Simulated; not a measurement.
**NaLi: geometry and frequencies at several levels**

The task, for NaLi: geometry and frequencies at several levels.

Program: an electronic-structure code. Level of theory: the levels named in each step. These are calculated values, not measurements.

20 further runs of the same task are left out: 20 for a known fault of the program.

**The experiment to reproduce.**

LiNa, the free gas-phase molecule: measured properties

Q: How long is the bond?
A: A compiled Li–Na distance is 2.885 Å [7]. Another reference work gives rₑ = 2.81 Å for the X ¹Σ⁺ ground state [6], an old value that is too short beside the usual 2.89 Å. Its rotational constant, Bₑ = 0.396 cm⁻¹ [6], corresponds to the same short bond and is likewise doubtful; the usual value is near 0.376 cm⁻¹.

Q: What is the vibrational frequency?
A: The compiled spectroscopic ωₑ of the ground state is 257.0 cm⁻¹ [6]. This is already a harmonic constant, so it can be set beside a calculated harmonic frequency without an anharmonic correction.

Q: How strongly is the molecule bound?
A: Compiled energies for dissociation are 0.91 eV [2][3] and 86.6 ± 6.3 kJ/mol [4], which agree within the stated uncertainty. The 0.91 eV figure is an older one, slightly above the modern zero-kelvin value. Zero-point energy puts a zero-kelvin dissociation energy about 0.016 eV below the calculated well depth; at room temperature, to which the value in [2] refers, thermal terms of about 0.03 eV act the other way.

Q: What energy is needed to ionise it?
A: The compiled first ionisation energy is 5.05 ± 0.04 eV [1].

Q: What are its electric properties?
A: The compiled dipole moment is 0.463 D [5]. The average ground-state polarizability is 40 × 10⁻²⁴ cm³ [8], an old value better suited to a general check than to a fine test.

Sources

[1] a printed reference work, on gas-phase ionization energies and ion heats of formation
[2] a printed reference work, on covalent bonding in s-state diatomic molecules
[3] a printed reference work, on covalent bonding in simple diatomic molecules
[4] a printed reference work, on dissociation energies of small intermetallic molecules
[5] a printed reference work, on electric dipole moments of small molecules
[6] a printed reference work, on spectroscopic constants of diatomic molecules
[7] a printed reference work, on bond lengths in diatomic and molecular halides and metals
[8] a printed reference work, on average electric dipole polarizabilities of molecules

The values used for the comparison:

From Liu, Meijer, Perez-Rios, Phys. Chem. Chem. Phys. 22 (2020) 24191, for the gas of LiNa: dipole moment 0.47 D.

The results are compared with them further down.

**1. The system as given**

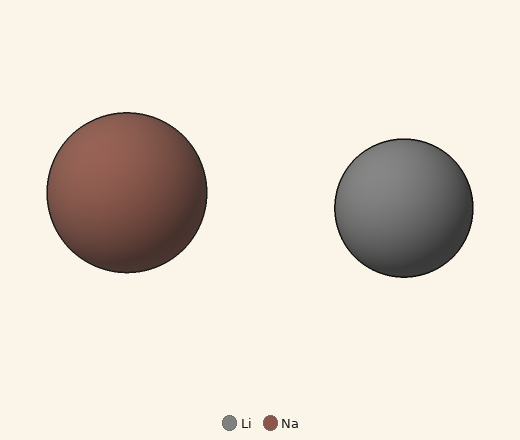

Start, viewed from a chosen angle; lithium grey, sodium brown.

Coordinates:

```xyz
2

Li    0.0000    0.0000   -0.2121
Na    0.0000    0.0000    2.7477
```

**2. Relaxation, HF/STO-3G**

The input, input.yaml:

```yaml
crystal:
  periodic: [false, false, false]
  atoms:
    - { symbol: Li, position_ang: [0.0, 0.0, -0.21205723] }
    - { symbol: Na, position_ang: [0.0, 0.0, 2.74773723] }
basis:
  gaussian: { orbitals: STO-3G }
hamiltonian:
  xc: hf
relax:
  f_tol: 0.002
  max_steps: 150
```

Started as:

```console
> dft run input.yaml --threads 1 --pin off --max-ram 2560MiB --backend cpu --events-out ev --progress --plain --runs-dir out
```

Standard output, cut to the lines that bear on the results:

```text
Warning: RAYON_NUM_THREADS=1 ignored (pool sized by the plan → 1); use --threads N
[...]
Functional definition: HF
[...]
156 factors; integrals over basis functions are off by at most 2.7e-4 eV
[...]
mean field -4549.80817733 eV, -167.2023665463 hartree, gradient 2.2e-6 eV, S^2 0.000000; 0 other end points of the search recorded, 0 dependent functions left out
[...]
reference -4549.80817733 eV, -167.2023665463 hartree; 7, 7 occupied and 7, 7 virtual orbitals, 156 factors
relax step   1: F+E_penalty+E_count = -4549.80817733 eV  Δ(F+E_penalty+E_count) = +0.000e0 eV  max|allowed force component| = 1.131e0 eV/Å  Δτ_max = 0.0000 Å  (23 SCF iters, accepted)
[...]
relax step   4: F+E_penalty+E_count = -4550.10272631 eV  Δ(F+E_penalty+E_count) = -1.604e-3 eV  max|allowed force component| = 4.091e-3 eV/Å  Δτ_max = 0.0160 Å  (23 SCF iters, accepted)
[...]
relax step   5: F+E_penalty+E_count = -4550.10272880 eV  Δ(F+E_penalty+E_count) = -2.494e-6 eV  max|allowed force component| = 4.408e-5 eV/Å  Δτ_max = 0.0006 Å  (12 SCF iters, accepted)
156 factors; integrals over basis functions are off by at most 3.2e-4 eV
mean field -4550.10272880 eV, -167.2131911131 hartree, gradient 3.9e-5 eV, S^2 0.000000; 1 other end points of the search recorded, 0 dependent functions left out
[...]
reference -4550.10272880 eV, -167.2131911131 hartree; 7, 7 occupied and 7, 7 virtual orbitals, 156 factors
Total energy: -4550.10272880 eV, -167.2131911131 hartree
Atom 0 at     0.000000    -0.000000     0.019738 Å, force    -0.000000    -0.000000     0.000044 eV/Å
Atom 1 at    -0.000000     0.000000     2.515942 Å, force     0.000000     0.000000    -0.000044 eV/Å
Dipole moment:    -0.000000    -0.000000     1.320218 e Å
```

Wall time 0.87 s (1 thread of Arm Neoverse N1, shared host); peak memory 0.071 GiB.

Relaxation path:

| step | energy from step 1 (eV) | largest force component (eV/Å) |
| --- | --- | --- |
| 1 | 0.0000 | 1.1312 |
| 2 | -0.2849 | 0.2462 |
| 3 | -0.2929 | 0.1051 |
| 4 | -0.2945 | 0.0041 |
| 5 | -0.2946 | 0.0000 |

Step 1 is the start.

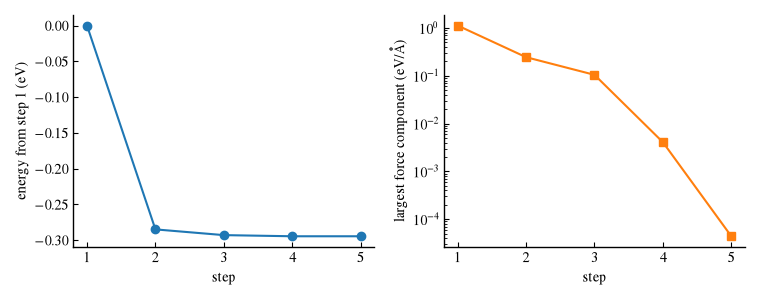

Energy and largest force along the relaxation.

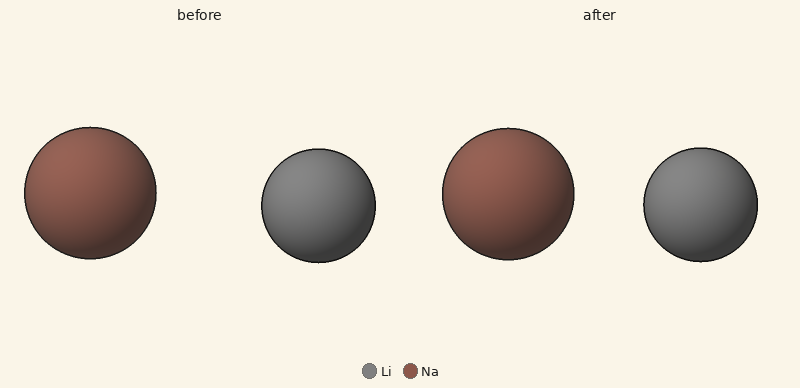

Before and after, at one scale.

Before: Bond lengths: Li1–Na2 2.960 Å.

After: Bond lengths: Li1–Na2 2.496 Å.

**3. Frequencies, HF/STO-3G**

The input, input.yaml:

```yaml
crystal:
  periodic: [false, false, false]
  atoms:
    - { symbol: Li, position_ang: [0.0, 0.0, 0.01973801] }
    - { symbol: Na, position_ang: [0.0, 0.0, 2.51594199] }
basis:
  gaussian: { orbitals: STO-3G }
hamiltonian:
  xc: hf
phonons: {}
```

Started as:

```console
> dft run input.yaml --threads 1 --pin off --max-ram 2560MiB --backend cpu --events-out ev --progress --plain --runs-dir out
```

Standard output, cut to the lines that bear on the results:

```text
Warning: RAYON_NUM_THREADS=1 ignored (pool sized by the plan → 1); use --threads N
[...]
[... 1 set-up line as earlier in the session ...]
[...]
156 factors; integrals over basis functions are off by at most 3.2e-4 eV
[...]
mean field -4550.10272880 eV, -167.2131911131 hartree, gradient 3.9e-6 eV, S^2 0.000000; 0 other end points of the search recorded, 0 dependent functions left out
[...]
reference -4550.10272880 eV, -167.2131911131 hartree; 7, 7 occupied and 7, 7 virtual orbitals, 156 factors
[...]
156 factors; integrals over basis functions are off by at most 3.2e-4 eV
[...]
mean field -4550.10272880 eV, -167.2131911131 hartree, gradient 8.9e-7 eV, S^2 0.000000; 0 other end points of the search recorded, 0 dependent functions left out
[...]
reference -4550.10272880 eV, -167.2131911131 hartree; 7, 7 occupied and 7, 7 virtual orbitals, 156 factors
[...]
156 factors; integrals over basis functions are off by at most 3.2e-4 eV
[...]
156 factors; integrals over basis functions are off by at most 3.2e-4 eV
mean field -4550.10271821 eV, -167.2131907239 hartree, gradient 1.3e-6 eV, S^2 0.000000; 0 other end points of the search recorded, 0 dependent functions left out
[...]
reference -4550.10271821 eV, -167.2131907239 hartree; 7, 7 occupied and 7, 7 virtual orbitals, 156 factors
[...]
156 factors; integrals over basis functions are off by at most 3.2e-4 eV
mean field -4550.10271841 eV, -167.2131907310 hartree, gradient 1.2e-6 eV, S^2 0.000000; 0 other end points of the search recorded, 0 dependent functions left out
[...]
reference -4550.10271841 eV, -167.2131907310 hartree; 7, 7 occupied and 7, 7 virtual orbitals, 156 factors
Total energy: -4550.10272880 eV, -167.2131911131 hartree
Atom 0 at     0.000000     0.000000     0.019738 Å, force     0.000000    -0.000000     0.000043 eV/Å
Atom 1 at     0.000000     0.000000     2.515942 Å, force    -0.000000    -0.000000    -0.000043 eV/Å
Dipole moment:    -0.000000     0.000000     1.320218 e Å
Vibrations: 413.89 cm⁻¹, zero-point energy 0.025658 eV
```

It took 1.1 s on 1 thread of Arm Neoverse N1, shared host; peak memory 0.062 GiB.

Harmonic frequencies (cm⁻¹; negative: imaginary): 414.

**4. Relaxation, HF/6-31G***

The input, input.yaml:

```yaml
crystal:
  periodic: [false, false, false]
  atoms:
    - { symbol: Li, position_ang: [0.0, 0.0, -0.21205723] }
    - { symbol: Na, position_ang: [0.0, 0.0, 2.74773723] }
basis:
  gaussian: { orbitals: "6-31G*" }
hamiltonian:
  xc: hf
relax:
  f_tol: 0.002
  max_steps: 150
```

Started as:

```console
> dft run input.yaml --threads 1 --pin off --max-ram 2560MiB --backend cpu --events-out ev --progress --plain --runs-dir out
```

Standard output, cut to the lines that bear on the results:

```text
Warning: RAYON_NUM_THREADS=1 ignored (pool sized by the plan → 1); use --threads N
[...]
[... 1 set-up line as earlier in the session ...]
[...]
327 factors; integrals over basis functions are off by at most 3.2e-4 eV
[...]
mean field -4606.18821016 eV, -169.2742945369 hartree, gradient 7.4e-6 eV, S^2 0.000000; 0 other end points of the search recorded, 0 dependent functions left out
[...]
reference -4606.18821016 eV, -169.2742945369 hartree; 7, 7 occupied and 27, 27 virtual orbitals, 327 factors
relax step   1: F+E_penalty+E_count = -4606.18821016 eV  Δ(F+E_penalty+E_count) = +0.000e0 eV  max|allowed force component| = 5.065e-2 eV/Å  Δτ_max = 0.0000 Å  (22 SCF iters, accepted)
[...]
relax step   2: F+E_penalty+E_count = -4606.18895487 eV  Δ(F+E_penalty+E_count) = -7.447e-4 eV  max|allowed force component| = 2.448e-2 eV/Å  Δτ_max = 0.0099 Å  (14 SCF iters, accepted)
[...]
relax step   3: F+E_penalty+E_count = -4606.18918863 eV  Δ(F+E_penalty+E_count) = -2.338e-4 eV  max|allowed force component| = 8.152e-4 eV/Å  Δτ_max = 0.0093 Å  (14 SCF iters, accepted)
327 factors; integrals over basis functions are off by at most 2.9e-4 eV
mean field -4606.18918863 eV, -169.2743304950 hartree, gradient 5.6e-5 eV, S^2 0.000000; 1 other end points of the search recorded, 0 dependent functions left out
[...]
reference -4606.18918863 eV, -169.2743304950 hartree; 7, 7 occupied and 27, 27 virtual orbitals, 327 factors
Total energy: -4606.18918863 eV, -169.2743304950 hartree
Atom 0 at    -0.000000     0.000000    -0.231278 Å, force     0.000000    -0.000000    -0.000815 eV/Å
Atom 1 at     0.000000    -0.000000     2.766958 Å, force     0.000000    -0.000000     0.000815 eV/Å
Dipole moment:    -0.000000    -0.000000     0.128108 e Å
```

Wall time 1.5 s (1 thread of Arm Neoverse N1, shared host); peak memory 0.076 GiB.

Relaxation path:

| step | energy from step 1 (eV) | largest force component (eV/Å) |
| --- | --- | --- |
| 1 | 0.0000 | 0.0507 |
| 2 | -0.0007 | 0.0245 |
| 3 | -0.0010 | 0.0008 |

Step 1 is the start.

Before: Bond lengths: Li1–Na2 2.960 Å.

After: Bond lengths: Li1–Na2 2.998 Å.

**5. Frequencies, HF/6-31G***

The input, input.yaml:

```yaml
crystal:
  periodic: [false, false, false]
  atoms:
    - { symbol: Li, position_ang: [0.0, 0.0, -0.23127798] }
    - { symbol: Na, position_ang: [0.0, 0.0, 2.76695798] }
basis:
  gaussian: { orbitals: "6-31G*" }
hamiltonian:
  xc: hf
phonons: {}
```

Started as:

```console
> dft run input.yaml --threads 1 --pin off --max-ram 2560MiB --backend cpu --events-out ev --progress --plain --runs-dir out
```

Standard output, cut to the lines that bear on the results:

```text
Warning: RAYON_NUM_THREADS=1 ignored (pool sized by the plan → 1); use --threads N
[...]
[... 1 set-up line as earlier in the session ...]
[...]
327 factors; integrals over basis functions are off by at most 2.9e-4 eV
[...]
mean field -4606.18918863 eV, -169.2743304949 hartree, gradient 7.2e-6 eV, S^2 0.000000; 0 other end points of the search recorded, 0 dependent functions left out
[...]
reference -4606.18918863 eV, -169.2743304949 hartree; 7, 7 occupied and 27, 27 virtual orbitals, 327 factors
[...]
327 factors; integrals over basis functions are off by at most 2.9e-4 eV
mean field -4606.18918863 eV, -169.2743304950 hartree, gradient 2.1e-7 eV, S^2 0.000000; 0 other end points of the search recorded, 0 dependent functions left out
[...]
reference -4606.18918863 eV, -169.2743304950 hartree; 7, 7 occupied and 27, 27 virtual orbitals, 327 factors
[...]
327 factors; integrals over basis functions are off by at most 2.9e-4 eV
[...]
327 factors; integrals over basis functions are off by at most 2.8e-4 eV
[...]
mean field -4606.18918676 eV, -169.2743304262 hartree, gradient 7.6e-6 eV, S^2 0.000000; 0 other end points of the search recorded, 0 dependent functions left out
[...]
reference -4606.18918676 eV, -169.2743304262 hartree; 7, 7 occupied and 27, 27 virtual orbitals, 327 factors
[...]
327 factors; integrals over basis functions are off by at most 2.9e-4 eV
mean field -4606.18918267 eV, -169.2743302759 hartree, gradient 7.6e-6 eV, S^2 0.000000; 0 other end points of the search recorded, 0 dependent functions left out
[...]
reference -4606.18918267 eV, -169.2743302759 hartree; 7, 7 occupied and 27, 27 virtual orbitals, 327 factors
Total energy: -4606.18918863 eV, -169.2743304949 hartree
Atom 0 at     0.000000     0.000000    -0.231278 Å, force     0.000000    -0.000000    -0.000816 eV/Å
Atom 1 at     0.000000     0.000000     2.766958 Å, force     0.000000     0.000000     0.000816 eV/Å
Dipole moment:    -0.000000     0.000000     0.128112 e Å
Vibrations: 252.81 cm⁻¹, zero-point energy 0.015672 eV
```

It took 3.8 s on 1 thread of Arm Neoverse N1, shared host; peak memory 0.069 GiB.

Harmonic frequencies (cm⁻¹; negative: imaginary): 253.

(Continued in part 2 of 2.)
